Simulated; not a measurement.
# Bi2Te3: the cell at several levels of theory, part 3 of 3

Plane waves.

## 4. Relaxation with PBE-D4

File input.yaml:

```yaml
crystal:
  lattice:
    - [2.1929798117, 1.2661174846, 10.0978345616]
    - [-2.1929798117, 1.2661174846, 10.0978345616]
    - [0.0, -2.5322349693, 10.0978345616]
  atoms:
    - { symbol: Bi, position: [0.4000833982, 0.4000833982, 0.4000833982] }
    - { symbol: Bi, position: [0.5999166018, 0.5999166018, 0.5999166018] }
    - { symbol: Te, position: [0.0, 0.0, 0.0] }
    - { symbol: Te, position: [0.2093319939, 0.2093319939, 0.2093319939] }
    - { symbol: Te, position: [0.7906680061, 0.7906680061, 0.7906680061] }
kpoints:
  mp_grid: { grid: [6, 6, 6] }
hamiltonian:
  xc: pbe
  dispersion: d4
scf:
  occupations: { method: fermi_dirac, width: 0.02 }
relax:
  f_tol: 0.005
  cell: {}
```

On the command line:

```sh
$ dft run input.yaml --threads 2 --pin off --max-ram 29491MiB --backend cpu --events-out ev --progress --plain --runs-dir out
```

Output:

```text
basis.fft_grid_basis auto: the FFT boxes are laid along the combinations [[1, 0, -1], [0, 1, -1], [0, 0, 1]] of the cell's own vectors, 4.386, 4.386 and 10.410 Å long. The dense box has 30×30×72 points. Along the cell's own vectors, as sized, it would have 72×72×72, 5.76 times as many. Of the 12 symmetry operations that the crystal satisfies within crystal.symmetry.tolerance (time reversal apart; of a slab, those that keep its plane) the dense box along the cell's own vectors carries 12, and the one as laid loses 8 of those. basis.fft_grid_basis: typed keeps the cell's own vectors: state it where this run's energies or levels are differenced outside the engine with another run's, or held beside a run that keeps those vectors.
Engine: dft, x86_64-unknown-linux-gnu
Pseudopotentials: kind: paw
Pseudopotential: Bi, paw, valence charge 15, recommended cutoff 420 eV (normal), Bi.paw
Pseudopotential: Te, paw, valence charge 16, recommended cutoff 420 eV (normal), Te.paw
Functional definition: PBE
  parameter kappa = 0.804
  parameter beta = 0.06672455060314922
  exchange = pbe_x(kappa = kappa, mu = beta*pi^2/3)
  correlation = pbe_c(beta = beta)
Crystal: 5 atoms, lattice volume = 168.224 Å³
Basis set: ecut = 420 eV, 3315 PW (Γ), FFT grids on a1−a3, a2−a3, a3, exchange–correlation on 60×60×144 points (8 copies of the dense FFT grid, shifted against one another)
Bands: 47, of which v1, the nominal top of the filled ones, is band 39 counted from 1 (38 counted from 0)
Symmetry: 12 space group operations
Space group: R-3m (ITA 166), of the structure as read, at distance tolerance 5.5e-5 Å
k-points: 32 of 216
Non-local potential: Bi, projectors of the file, l = 0: 2, l = 1: 2, l = 2: 2, l = 3: 2
Non-local potential: Te, projectors of the file, l = 0: 2, l = 1: 2, l = 2: 2, l = 3: 2
PAW form: soft (Blöchl's): semilocal exchange-correlation on the pseudo side does not see the compensation charge
PAW one-centre angular grid: Bi, 590 points (default); XC on 64 Gauss nodes
PAW one-centre angular grid: Te, 590 points (default); XC on 64 Gauss nodes
Initial density: superposition of atomic densities (neutral atoms: chi_scale 0, normalization atom), corrected by the library's trained network
Initial wavefunctions: pseudopotential atomic-orbital guess
Functional: x = pbe(κ = 0.804, μ = 0.2195149727645171), c = pbe(β = 0.06672455060314922)
SCF iter   1: F=—  HF=-45736.570379 eV  |F-HF|=—  |Δ(HF+E_count)|=         —  Δρ=1.02e-3  dr2=2.53e-3  ethr=1.77e-3  ⟨swp⟩=9.2  Hψ=6599  notcnv=0  defer=1
preconditioner: auto → Resta (q_TF=auto, 2.400 Å⁻¹)  ε∞=4.2  [insulator: Δε(μ)=0.272 eV  Ē_g=8.454 eV  σ=0.020 eV  W_gap=1.00  n_scr=42 (ndim 8)  ℏωp=15.1 eV  f_vac=0.014  D(μ)=0.00/eV (n_scr^D=0)  ε∞_Penn≈4.2]
SCF iter   2: F=—  HF=-45736.567243 eV  |F-HF|=—  |Δ(HF+E_count)|=   3.14e-3  Δρ=5.33e-4  dr2=5.95e-4  ethr=3.24e-6  ⟨swp⟩=3.0  Hψ=3320  notcnv=0  defer=61
SCF iter   3: F=—  HF=-45736.567388 eV  |F-HF|=—  |Δ(HF+E_count)|=   1.45e-4  Δρ=2.50e-4  dr2=1.59e-4  ethr=7.63e-7  ⟨swp⟩=2.0  Hψ=2204  notcnv=0  defer=61
SCF iter   4: F=—  HF=-45736.567458 eV  |F-HF|=—  |Δ(HF+E_count)|=   7.06e-5  Δρ=9.15e-5  dr2=3.27e-5  ethr=2.03e-7  ⟨swp⟩=2.0  Hψ=1731  notcnv=0  defer=61
SCF iter   5: F=—  HF=-45736.567476 eV  |F-HF|=—  |Δ(HF+E_count)|=   1.79e-5  Δρ=4.47e-5  dr2=4.46e-6  ethr=4.19e-8  ⟨swp⟩=2.1  Hψ=1768  notcnv=0  defer=61
SCF iter   6: F=—  HF=-45736.567478 eV  |F-HF|=—  |Δ(HF+E_count)|=   2.08e-6  Δρ=9.28e-6  dr2=1.65e-7  ethr=5.72e-9  ⟨swp⟩=2.7  Hψ=2500  notcnv=0  defer=61
SCF iter   7: F=-45736.567479 eV  HF=-45736.567479 eV  |F-HF|=1.32e-9  |Δ(HF+E_count)|=   2.60e-7  Δρ=2.47e-6  dr2=1.11e-8  ethr=1.28e-10  ⟨swp⟩=5.0  Hψ=5491  notcnv=0
SCF 1 converged in 7 iterations: F = -45736.567479 eV  dr2 = 1.11e-8
relax step   1: F+E_penalty+E_count = -45736.56747869 eV  Δ(F+E_penalty+E_count) = +0.000e0 eV  max|allowed force component| = 6.635e-3 eV/Å  Δτ_max = 0.0000 Å  P = -0.036 GPa  Ω = 168.224 Å³  (7 SCF iters, dr2 threshold 1.00e-7 eV, accepted)
Crystal: 5 atoms, lattice volume = 168.040 Å³
Basis set: ecut = 420 eV, 3291 PW (Γ), FFT grids on a1−a3, a2−a3, a3, exchange–correlation on 60×60×144 points (8 copies of the dense FFT grid, shifted against one another)
Initial density: handed on by an earlier stage of this run
Initial wavefunctions: those handed on with the density
iter 1 solved again at ethr=5.17e-8 eV; its pass at ethr=3.10e-3 eV (dr2=4.03e-5 eV) is discarded
SCF iter   1: F=—  HF=-45736.567503 eV  |F-HF|=—  |Δ(HF+E_count)|=         —  Δρ=4.85e-5  dr2=3.64e-5  ethr=5.17e-8  ⟨swp⟩=3.1  Hψ=7103  notcnv=0
preconditioner: auto → Resta (q_TF=auto, 2.401 Å⁻¹)  ε∞=4.2  [insulator: Δε(μ)=0.266 eV  Ē_g=8.460 eV  σ=0.020 eV  W_gap=1.00  n_scr=42 (ndim 8)  ℏωp=15.2 eV  f_vac=0.014  D(μ)=0.00/eV (n_scr^D=0)  ε∞_Penn≈4.2]
SCF iter   2: F=—  HF=-45736.567512 eV  |F-HF|=—  |Δ(HF+E_count)|=   9.25e-6  Δρ=3.55e-5  dr2=5.36e-6  ethr=4.67e-8  ⟨swp⟩=1.4  Hψ=1588  notcnv=0
SCF iter   3: F=—  HF=-45736.567512 eV  |F-HF|=—  |Δ(HF+E_count)|=   3.54e-8  Δρ=1.86e-5  dr2=1.21e-6  ethr=6.87e-9  ⟨swp⟩=1.8  Hψ=1668  notcnv=0
SCF iter   4: F=—  HF=-45736.567512 eV  |F-HF|=—  |Δ(HF+E_count)|=   1.32e-7  Δρ=6.37e-6  dr2=1.10e-7  ethr=1.55e-9  ⟨swp⟩=2.1  Hψ=2034  notcnv=0
SCF iter   5: F=—  HF=-45736.567512 eV  |F-HF|=—  |Δ(HF+E_count)|=   1.21e-9  Δρ=1.52e-6  dr2=5.70e-9  ethr=1.42e-10  ⟨swp⟩=2.0  Hψ=2171  notcnv=0
SCF iter   6: F=-45736.567512 eV  HF=-45736.567512 eV  |F-HF|=2.47e-10  |Δ(HF+E_count)|=   6.07e-9  Δρ=3.63e-7  dr2=3.12e-10  ethr=3.53e-12  ⟨swp⟩=5.0  Hψ=5789  notcnv=0
SCF 2 converged in 6 iterations: F = -45736.567512 eV  dr2 = 3.12e-10
relax step   2: F+E_penalty+E_count = -45736.56751206 eV  Δ(F+E_penalty+E_count) = -3.337e-5 eV  max|allowed force component| = 9.191e-3 eV/Å  Δτ_max = 0.0014 Å  P = +0.030 GPa  Ω = 168.040 Å³  energy of the carried Pulay correction = +3.255e-5 eV  (6 SCF iters, dr2 threshold 2.75e-9 eV, accepted)
Crystal: 5 atoms, lattice volume = 168.111 Å³
iter 1 solved again at ethr=1.33e-8 eV; its pass at ethr=3.10e-3 eV (dr2=1.03e-5 eV) is discarded
SCF iter   1: F=—  HF=-45736.567493 eV  |F-HF|=—  |Δ(HF+E_count)|=         —  Δρ=2.66e-5  dr2=9.66e-6  ethr=1.33e-8  ⟨swp⟩=2.7  Hψ=6942  notcnv=0
preconditioner: auto → Resta (q_TF=auto, 2.401 Å⁻¹)  ε∞=4.2  [insulator: Δε(μ)=0.268 eV  Ē_g=8.458 eV  σ=0.020 eV  W_gap=1.00  n_scr=42 (ndim 8)  ℏωp=15.2 eV  f_vac=0.014  D(μ)=0.00/eV (n_scr^D=0)  ε∞_Penn≈4.2]
SCF iter   2: F=—  HF=-45736.567536 eV  |F-HF|=—  |Δ(HF+E_count)|=   4.29e-5  Δρ=1.88e-5  dr2=1.39e-6  ethr=1.24e-8  ⟨swp⟩=1.4  Hψ=1575  notcnv=0
SCF iter   3: F=—  HF=-45736.567516 eV  |F-HF|=—  |Δ(HF+E_count)|=   2.02e-5  Δρ=9.73e-6  dr2=3.58e-7  ethr=1.79e-9  ⟨swp⟩=1.7  Hψ=1604  notcnv=0
SCF iter   4: F=—  HF=-45736.567516 eV  |F-HF|=—  |Δ(HF+E_count)|=   4.37e-8  Δρ=4.39e-6  dr2=6.86e-8  ethr=4.58e-10  ⟨swp⟩=1.5  Hψ=1691  notcnv=0
SCF iter   5: F=-45736.567516 eV  HF=-45736.567516 eV  |F-HF|=4.07e-10  |Δ(HF+E_count)|=   9.66e-9  Δρ=9.97e-7  dr2=3.64e-9  ethr=6.77e-12  ⟨swp⟩=4.0  Hψ=6692  notcnv=0
SCF 3 converged in 5 iterations: F = -45736.567516 eV  dr2 = 3.64e-9
relax step   3: F+E_penalty+E_count = -45736.56751599 eV  Δ(F+E_penalty+E_count) = -3.929e-6 eV  max|allowed force component| = 1.360e-4 eV/Å  Δτ_max = 0.0007 Å  P = -0.000 GPa  Ω = 168.111 Å³  energy of the carried Pulay correction = +1.999e-5 eV  (5 SCF iters, dr2 threshold 5.28e-9 eV, accepted)
Initial wavefunctions: pseudopotential atomic-orbital guess (no wavefunctions were taken with the density)
iter 1 solved again at ethr=2.71e-7 eV; its pass at ethr=3.10e-3 eV (dr2=2.11e-4 eV) is discarded
SCF iter   1: F=—  HF=-45736.567481 eV  |F-HF|=—  |Δ(HF+E_count)|=         —  Δρ=1.93e-6  dr2=6.32e-9  ethr=2.71e-7  ⟨swp⟩=4.0  Hψ=10814  notcnv=0
eigensolver tolerance schedule: the retry pair's looser diagonalisation over-reported the residual by 33441.35 of it (diagonalisation noise at an unbounded share of the residual, at the tolerance the schedule requests for it); recorded, not acted on — ethr = c·dr2/N_el stays at c = 1.0e-1
SCF iter   2: F=—  HF=-45736.567495 eV  |F-HF|=—  |Δ(HF+E_count)|=   1.36e-5  Δρ=1.30e-6  dr2=2.42e-9  ethr=8.10e-12  ⟨swp⟩=4.0  Hψ=4753  notcnv=0
SCF iter   3: F=—  HF=-45736.567495 eV  |F-HF|=—  |Δ(HF+E_count)|=  3.49e-10  Δρ=8.02e-7  dr2=1.18e-9  ethr=3.10e-12  ⟨swp⟩=2.5  Hψ=2795  notcnv=0
SCF iter   4: F=—  HF=-45736.567495 eV  |F-HF|=—  |Δ(HF+E_count)|=  4.37e-10  Δρ=3.81e-7  dr2=2.27e-10  ethr=1.52e-12  ⟨swp⟩=2.0  Hψ=2752  notcnv=0
SCF iter   5: F=—  HF=-45736.567495 eV  |F-HF|=—  |Δ(HF+E_count)|=  1.46e-11  Δρ=2.76e-7  dr2=1.20e-10  ethr=1.00e-12  ⟨swp⟩=1.0  Hψ=1504  notcnv=0
SCF iter   6: F=-45736.567495 eV  HF=-45736.567495 eV  |F-HF|=2.91e-11  |Δ(HF+E_count)|=  3.64e-11  Δρ=1.63e-7  dr2=2.62e-11  ethr=1.00e-12  ⟨swp⟩=4.0  Hψ=5276  notcnv=0
SCF 4 converged in 6 iterations: F = -45736.567495 eV  dr2 = 2.62e-11
relax step   4: F+E_penalty+E_count = -45736.56749488 eV  Δ(F+E_penalty+E_count) = +2.111e-5 eV  max|allowed force component| = 1.469e-4 eV/Å  Δτ_max = 0.0000 Å  P = -0.000 GPa  Ω = 168.111 Å³  stress off target by 7.80e-4 GPa  SCF on the basis re-selected at this cell (its energy is not comparable with the rows above)  (6 SCF iters)
basis re-selected at this cell: Δ(F+E_penalty+E_count) = +2.111e-5 eV, ΔP = +0.000 GPa vs the last step (what re-selecting the basis moved, of the pressure what is left beyond the Pulay correction that the steps carried, after the strain that the cell walked since its last selection, with what the two solves' SCF thresholds leave and, on support functions, any second-order correction that the steps lacked; it is no measure of the basis error at this ecutwfc). This SCF's stress stands 7.80e-4 GPa from its target on what of the cell is left free (relax.cell.stress_tol is 5.00e-2 GPa) and its largest allowed force component is 1.47e-4 eV/Å (relax.f_tol is 5.00e-3 eV/Å): within both
SCF converged after 6 iterations
Free energy (F): -45736.567495 eV
Harris-Foulkes:  -45736.567495 eV  (|F-HF|=2.91e-11)
Internal energy: -45736.567491 eV  (E = F + TS)
E sigma→0 (E₀):  -45736.567493 eV
Entropy (-TS):   -0.000004 eV (-0.001 meV/atom)
Fermi energy:    9.567067 eV
--- Per-component energies (eV) ---
  E_band       = -983.424198
  E_kinetic    = 1144.866495
  E_local      = -6829.579408  (includes V_loc(G=0)·N_el)
  E_nonlocal   = 191.585068
  E_hartree    = 3411.642708
  E_xc         = -676.783024
  E_vxc        = -602.303644  (∫ρ·V_xc dr)
  E_paw        = -35312.397993  (= ΣΔE_a)
  E_vpaw       = -1711.276996  (= ΣTr[D̂ρ^β])
  E_aug_tail   = -0.001483  (compensation charges beyond the density's cutoff)
  E_ewald      = -7663.425039
  E_disp       = -2.474815  (pairwise vdW)
  E_smearing   = -0.000004  (= −TS)
  E_closure    = 0.000000  (closes the sum)
  Σ components = -45736.567495   (vs F -45736.567495, Δ=0.00e0)
--- Forces (eV/Å), atoms counted from 1 ---
  atom   1  Bi     0.00000000    -0.00000000     0.00004105
  atom   2  Bi    -0.00000000     0.00000000    -0.00004105
  atom   3  Te     0.00000000     0.00000000    -0.00000000
  atom   4  Te     0.00000000    -0.00000000     0.00014694
  atom   5  Te    -0.00000000     0.00000000    -0.00014694
  max |Σ_I F_I| component: 4.63e-18 eV/Å
--- Stress (GPa, compression-positive) ---
        0.000252       0.000000       0.000000
        0.000000       0.000252       0.000000
        0.000000       0.000000      -0.000780
  P = ⅓ Tr σ = -0.0001 GPa (-0.001 kbar)
--- Relaxed structure (3 steps of the walk, 3 accepted, 1 SCFs on fresh bases) ---
  F+E_penalty+E_count = -45736.56749488 eV   max|allowed force component| = 1.469e-4 eV/Å   (the final SCF, on the basis selected at the relaxed cell)
  cell:  # Å, volume = 168.1110 Å³
    - [2.192213504277954, 1.2656750567993418, 10.098102055707884]
    - [-2.192213504277954, 1.2656750567993418, 10.098102055707884]
    - [1.4598324649963856e-34, -2.5313501136486853, 10.098102055701617]
  atoms:
    - { symbol: Bi, position: [0.40010543261553905, 0.40010543261553905, 0.40010543261553905] }
    - { symbol: Bi, position: [0.5998945673844609, 0.5998945673844609, 0.599894567384461] }
    - { symbol: Te, position: [-1.9684457799068746e-21, -1.9684457799068776e-21, -1.968445779883584e-21] }
    - { symbol: Te, position: [0.20932589567163537, 0.20932589567163537, 0.20932589567163534] }
    - { symbol: Te, position: [0.7906741043283647, 0.7906741043283647, 0.7906741043283646] }
```

Run time: 20 s. Hardware: 2 threads of AMD EPYC 7R13 (Zen 3), shared host; peak memory 0.7 GiB.

Ionic steps:

```csv
step,energy change (meV/atom),largest force (eV/Å),pressure (GPa),volume (Å³/atom)
1,0.0,0.0066,-0.04,33.645
2,0.0,0.0092,0.03,33.608
3,0.0,0.0001,0.00,33.622
4,0.0,0.0001,0.00,33.622
```

The table lists every geometry solved, with passes on a fresh basis, whose energies don't compare exactly with the rows above.

```
                       before   after   change
                a (Å)   4.386   4.384  -0.03 %
                c (Å)  30.294  30.294  +0.00 %
     volume (Å³/atom)  33.645  33.622  -0.07 %
shortest distance (Å)   3.069   3.068  -0.03 %
          space group    R-3m    R-3m     same
```

## 5. All levels compared

What follows sums up all 3 parts.

```
       level  a (Å)   c (Å)  volume (Å³/atom)  space group  SCF geometries
  PBE-D3(BJ)  4.386  30.294            33.645         R-3m               6
r2SCAN+rVV10  4.392  31.351            34.910         R-3m               5
      PBE-D4  4.384  30.294            33.622         R-3m               4
```

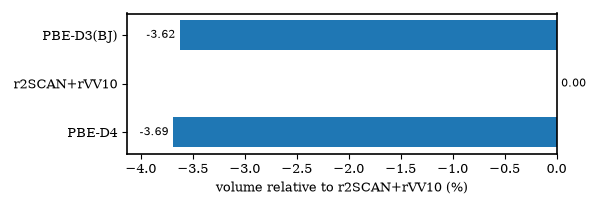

Relaxed volume of each level against r2SCAN+rVV10.

**Reading.** From the start to the first minimum the volume moved by -0.7 %. The volume runs from PBE-D4 (least) to r2SCAN+rVV10 (most), a spread of 3.8 %, or 1.3 % in length if all axes shared it alike. A measured a is 4.3835 Å (300 K; a printed reference work, data compilation); the misses are PBE-D3(BJ) +0.1 %, r2SCAN+rVV10 +0.2 %, PBE-D4 +0.0 %. 2 values of this kind are on record (4.3835 to 4.3866 Å); this one was drawn at random. A measured c is 30.4978 Å (300 K; powder; “Unusual non saturating Giant Magneto-resistance in single crystalline Bi2Te3 topological insulator”, 2016, arxiv:1611.02859); the misses are PBE-D3(BJ) -0.7 %, r2SCAN+rVV10 +2.8 %, PBE-D4 -0.7 %. 2 values of this kind are on record (30.497 to 30.4978 Å); this one was drawn at random. The calculation is for a static lattice, without the thermal expansion and zero-point motion that a deposited cell holds.
